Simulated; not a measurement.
# Sn (Fd-3m): relaxation followed by a look at the electronic structure in Python

The task is a relaxation followed by a look at the electronic structure, for Sn (Fd-3m).

Computed with the Python package of the program. The levels of theory stand in the script.

**What was measured.**

Gray tin (α-Sn): measured properties of the diamond-structure phase

In gray tin each atom is bound covalently to four tetrahedral neighbours in the diamond structure (Fd-3m), and reference works give a cubic lattice constant of 6.4892 Å at room temperature [4] and a density of 5.75 g/cm³ [7]. This open structure is the stable one only below the transition to metallic white tin at 286.2 K, so gray tin at room temperature is metastable.

The two phases lie close in energy. Forming gray tin from white tin at the transition has a compiled enthalpy of −2.25 kJ/mol [2]. That figure includes the thermal and zero-point energies of both phases, whose difference is not negligible beside so small a quantity, and it should not be equated with a static energy difference.

The lattice vibrations were measured on a bulk crystal at 90 K by inelastic neutron scattering, and the frequencies are quoted here from a compilation. The optical mode at Γ lies at 6.00 ± 0.06 THz [1]. At X the modes are TA 1.25 ± 0.06, LA/LO 4.67 ± 0.06 and TO 5.51 ± 0.08 THz; at L they are TA 1.00 ± 0.04, LA 4.15 ± 0.04, LO 4.89 ± 0.08 and TO 5.74 ± 0.12 THz [1]. The compiled molar heat capacity at constant pressure is 19.09 J/(mol K) at 100 K [1] and 25.656 J/(mol K) at the transition [2]. A compiled standard entropy of 44.8 J/(mol K) [8] is slightly above the usual value, near 44.

The bonding leaves no gap between filled and empty states: the compiled band gap at 300 K is 0.0 eV [6], as expected of a zero-gap semimetal. The light electron at Γ8 has a density-of-states mass of 0.0236 ± 0.0002 m₀ at 1.3 K [10]. Interband magnetoreflection gives hole masses of 0.195 m₀ at Γ8 and 0.058 m₀ at Γ7 [10]. Infrared reflectance at room temperature gives a high-frequency dielectric constant of 24 [9].

At higher energies, reflectance shows a valence-band splitting of 0.47 eV in the E1 peak [14]. The same compilation places the X4 to X1 transition at 3.5 eV at room temperature [14], but this is an old assignment of the E2 peak, and the number is safer as a peak position than as a level separation at X.

One value comes from a strained film. For 20 nm of α-Sn grown by molecular-beam epitaxy on InSb(100), under about 0.22 % in-plane compression, conversion electron Mössbauer spectroscopy at room temperature gives a ¹¹⁹Sn isomer shift of 2.13 ± 0.01 mm/s relative to SnO₂ [5]. The α-Sn peak dominates the spectra, with a small SnO₂ peak beside it [5].

Some values filed under gray tin belong to white tin and are no test of the diamond structure. Among them are the superconducting critical temperature of 3.722 ± 0.001 K [13], the resistivity of 11.4 × 10⁻⁶ Ω cm at 20 °C [11] and the sublimation enthalpy of 301.2 ± 1.7 kJ/mol at 298.15 K [3]. A linear expansion coefficient of 21.2 × 10⁻⁶ /K at room temperature [12] probably belongs there too, since gray tin expands far less.

Sources

[1] a printed reference work, on heat capacities and phonon frequencies of group IV semiconductors
[2] a printed reference work, on thermodynamic properties of polymorphic elements and minerals
[3] a printed reference work, on standard thermochemical values of elements and compounds
[4] a printed reference work, on crystal structure and properties of common semiconductors
[5] "Structural and electronic properties of the pure and stable elemental 3D topological Dirac semimetal $\alpha$-Sn" (2019, arXiv:1912.01470)
[6] a printed reference work, on band gaps and properties of common semiconductors
[7] a printed reference work, on properties of elemental and III-V semiconductors
[8] a printed reference work, on standard thermodynamic properties of inorganic and organic substances
[9] a printed reference work, on dielectric, optical and structural data of semiconductors
[10] a printed reference work, on effective masses and transport in group IV semiconductors
[11] a printed reference work, on electrical resistivities of metals, alloys and insulators
[12] a printed reference work, on dielectric and thermal expansion data for electronic materials
[13] a printed reference work, on critical temperatures and properties of superconducting elements
[14] a printed reference work, on interband reflectance and modulation spectroscopy of semiconductors

The values used for the comparison:

From “Unusual Valence State in the Antiperovskites Sr3SnO and Sr3PbO Revealed by X-ray Photoelectron Spectroscopy”, 2019, arxiv:1909.12270, for a bulk crystal of Sn: lattice constant a 6.489 Å.

The results are compared with them further down.

## (1) The system

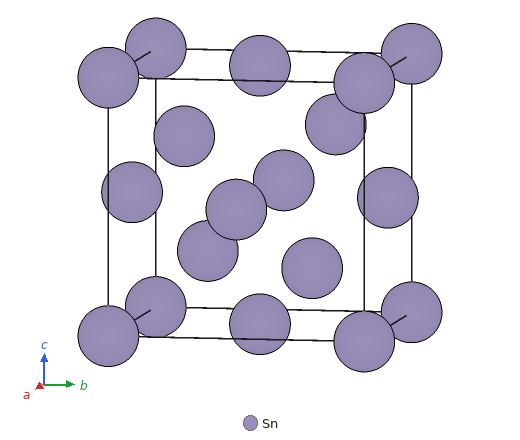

The structure that the script starts from, seen slightly off an axis (tin purple). The cell is the conventional one. Atoms on cell faces are repeated.

Input file sn.extxyz:

```xyz
2
Lattice="0.0 3.2333428 3.2333428 3.2333428 0.0 3.2333428 3.2333428 3.2333428 0.0" Properties=species:S:1:pos:R:3 pbc="T T T"
Sn    0.00000000    0.00000000    0.00000000
Sn    1.61667140    1.61667140    1.61667140
```

## (2) The script

run_pipeline.py

```python
import warnings

import dft as az
import numpy as np


def count_gap(report):
    # lowest empty less highest filled band, counting bands; zero where they overlap
    return max(report.get("gap_by_band_count_ev") or 0.0, 0.0)


def with_settings(crystal, spacing):
    return (
        crystal.calculation()
        .functional(az.Functional.R2SCAN)
        .pseudopotentials("paw")
        .basis(600)
        .occupations("Fermi-Dirac", width=0.05)
        .kpoints(spacing=spacing)
    )

warnings.simplefilter("ignore", az.DeckWarning)

structure = az.Crystal.from_extxyz("sn.extxyz")

relaxed = with_settings(structure, 0.3).relax(cell=True, force_tolerance=0.02, max_steps=40).checkpoint(write="relax.run", compress=False).run(threads=1, backend="cpu")
cell = np.asarray(relaxed.lattice.cell_ang)
print("relaxed edges (A):", np.linalg.norm(cell, axis=1).round(4), " volume:", round(abs(np.linalg.det(cell)), 3), "A^3")
for site in relaxed.lattice.sites:
    print(" ", site.symbol, np.round(site.position_frac, 4) + 0.0)

final = az.Crystal.from_checkpoint("relax.run")
result = with_settings(final, 0.22).functional("lda").stress().band_table().density_of_states(energy_step=0.05).run(threads=1, backend="cpu")
r = result.report
dos = result.density_of_states()
print(f"pressure at the relaxed cell {np.trace(r['stress_gpa']) / 3:.3f} GPa, gap by band count {count_gap(r):.3f} eV")
if count_gap(r) == 0:
    print("states/eV at the Fermi level:", round(float(np.interp(dos.fermi_ev, dos.energies_ev, dos.spin_summed_g_bin_mean_per_ev)), 3))
```

## (3) What the engine is handed

The package turns the script's settings into the engine's input (first run):

```yaml
crystal:
  lattice:
    - [0.0, 3.2333428, 3.2333428]
    - [3.2333428, 0.0, 3.2333428]
    - [3.2333428, 3.2333428, 0.0]
  atoms:
    - { symbol: Sn, position: [0.0, 0.0, 0.0] }
    - { symbol: Sn, position: [0.25, 0.25, 0.25] }
basis:
  ecutwfc: 600.0
kpoints:
  mp_grid:
    kspacing: 0.3
hamiltonian:
  xc: r2scan
  pseudopotentials:
    kind: paw
scf:
  occupations:
    method: fermi_dirac
    width: 0.05
relax:
  f_tol: 0.02
  max_steps: 40
  cell: {}
checkpoint:
  write: relax.run
  compress: false
```

## (4) Running it

Run with:

```sh
$ python run_pipeline.py
```

Standard output:

```text
relaxed edges (A): [4.6457 4.6457 4.6457]  volume: 70.9 A^3
  Sn [0. 0. 0.]
  Sn [0.25 0.25 0.25]
pressure at the relaxed cell -1.753 GPa, gap by band count 0.000 eV
states/eV at the Fermi level: 0.087
```

Run time: 19 s. Hardware: 1 thread of Arm Neoverse V2, shared host; peak memory 0.68 GiB.

## (5) What changed from run to run

The engine's inputs for the other runs:

Run 2, against run 1:

```diff
@@ -3,3 +3,3 @@
-    - [0.0, 3.2333428, 3.2333428]
-    - [3.2333428, 0.0, 3.2333428]
-    - [3.2333428, 3.2333428, 0.0]
+    - [-1.3757504501648053e-33, 3.2850218579445944, 3.2850218579445944]
+    - [3.2850218579445944, -2.1400562525331524e-33, 3.2850218579445944]
+    - [3.2850218579445944, 3.2850218579445944, 5.604909236185149e-34]
@@ -7 +7 @@
-    - { symbol: Sn, position: [0.0, 0.0, 0.0] }
+    - { symbol: Sn, position: [-6.452839168242557e-35, 1.2409306092774147e-34, -4.4673501933986935e-35] }
@@ -13 +13 @@
-    kspacing: 0.3
+    kspacing: 0.22
@@ -15 +15 @@
-  xc: r2scan
+  xc: lda
@@ -22,7 +22,5 @@
-relax:
-  f_tol: 0.02
-  max_steps: 40
-  cell: {}
-checkpoint:
-  write: relax.run
-  compress: false
+output:
+  dos:
+    de: 0.05
+  stress: true
+  eigenvalues: true
```

## (6) The engine's runs

One row for each of the 2 runs:

```csv
run,kind of run,k spacing,functional,energy (eV/atom),final volume (Å³/atom),pressure (GPa),SCF cycles in all,CPU time (s)
1,relaxation,0.3,r2scan,-6038.6247,35.45,0.00,25,15
2,single point,0.22,lda,-5879.5028,35.45,-1.75,6,3.2
```

Energies are free energies F = E - TS of the smeared occupations. Totals under unlike functionals or potentials can't be compared directly.

## (7) Path of the relaxation of run 1

Step by step:

```
step  E - E(step 1) (eV/cell)  largest force component (eV/Å)  pressure (GPa)  volume (Å³)
   1                   0.0000                          0.0000            2.28        67.61
   2                  -0.0129                          0.0000           -1.26        73.20
   3                  -0.0222                          0.0000           -0.12        71.11
   4                  -0.0222                          0.0000            0.00        70.90
   5                  -0.0223                          0.0000            0.00        70.90
```

Step 1 is the start. Step 5 repeats the geometry before it on a plane-wave basis chosen anew for that cell, so its energy need not be comparable with the rows above.

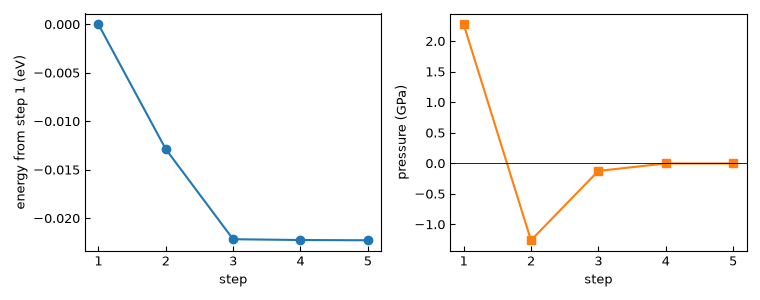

Energy and pressure along the relaxation.

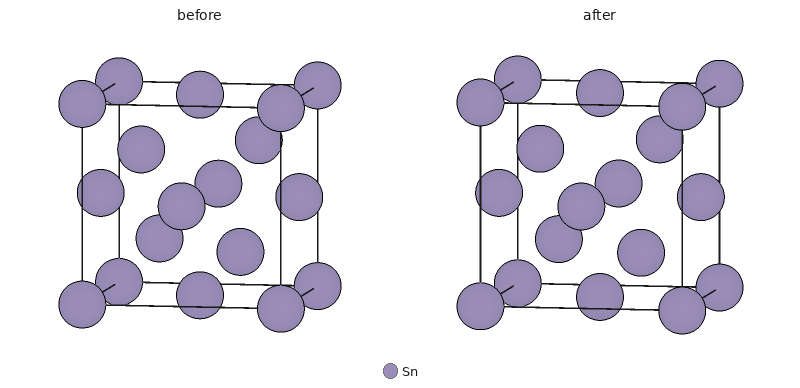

The structure before (left) and after (right) the relaxation, drawn at the same scale. The change is too small to see at this scale.

Lengths and angles in the start's conventional setting:

|  | before | after | change |
| --- | --- | --- | --- |
| a (Å) | 6.467 | 6.570 | +1.6 % |
| b (Å) | 6.467 | 6.570 | +1.6 % |
| c (Å) | 6.467 | 6.570 | +1.6 % |
| volume (Å³/atom) | 33.80 | 35.45 | +4.9 % |
| shortest distance (Å) | 2.800 | 2.845 | +1.6 % |
| space group (0.01 Å) | Fd-3m | Fd-3m | same |

Forces and stress were held to the start's 48 operations: a distortion of lower symmetry was not tested.

## (8) The density of states that the run wrote

From dos.tsv among the run's results (run 2), states per cell in windows of 2 eV from the Fermi level (on a coarse mesh the curve is spiky, and it ends where the bands solved end):

```csv
from,to,states
-10,-8,1.65
-8,-6,1.19
-6,-4,0.91
-4,-2,1.92
-2,0,2.26
0,2,1.99
2,4,2.74
4,6,2.97
6,8,0.30
```

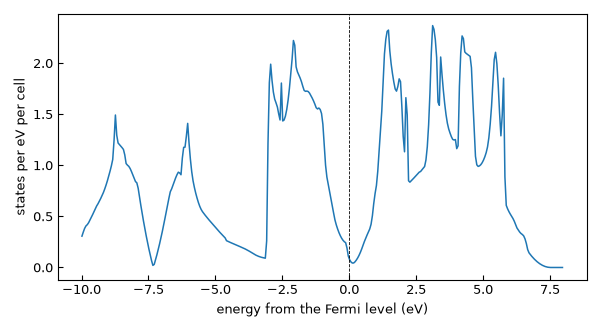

Density of states.

## (9) Summary of results

| quantity | value |
| --- | --- |
| runs compared | 2 |
| moves of the relaxation of run 1 | 3 |
| energy gained in run 1 (ahead of the last change of basis) | 11.1 meV/atom |
| last largest force component of run 1 | 0.0000 eV/Å |
| relaxed conventional cell of run 1 | a = 6.570 Å, b = 6.570 Å, c = 6.570 Å, α = 90.00°, β = 90.00°, γ = 90.00° |
| space group at the end of run 1 | Fd-3m |

In words: Measured lattice constant a of Sn: 6.489 Å (quoted in “Unusual Valence State in the Antiperovskites Sr3SnO and Sr3PbO Revealed by X-ray Photoelectron Spectroscopy”, 2019, arxiv:1909.12270). This calculation gives 6.570 Å (+1.2 %). That is the cell relaxed with r2SCAN, without thermal expansion or zero-point motion. In run 1, over 3 moves the cell grew by 4.9 % in volume, and the space group stayed Fd-3m. Reading the output:
- An absolute Fermi energy rests on an arbitrary zero of the periodic potential and has no direct meaning.
- Where the second run takes another functional or mesh than the relaxation, its pressure isn't zero; pressure is positive in compression.
- The computed bands are complete only to about 2.3 eV above the Fermi level; beyond that the density of states is undercounted.
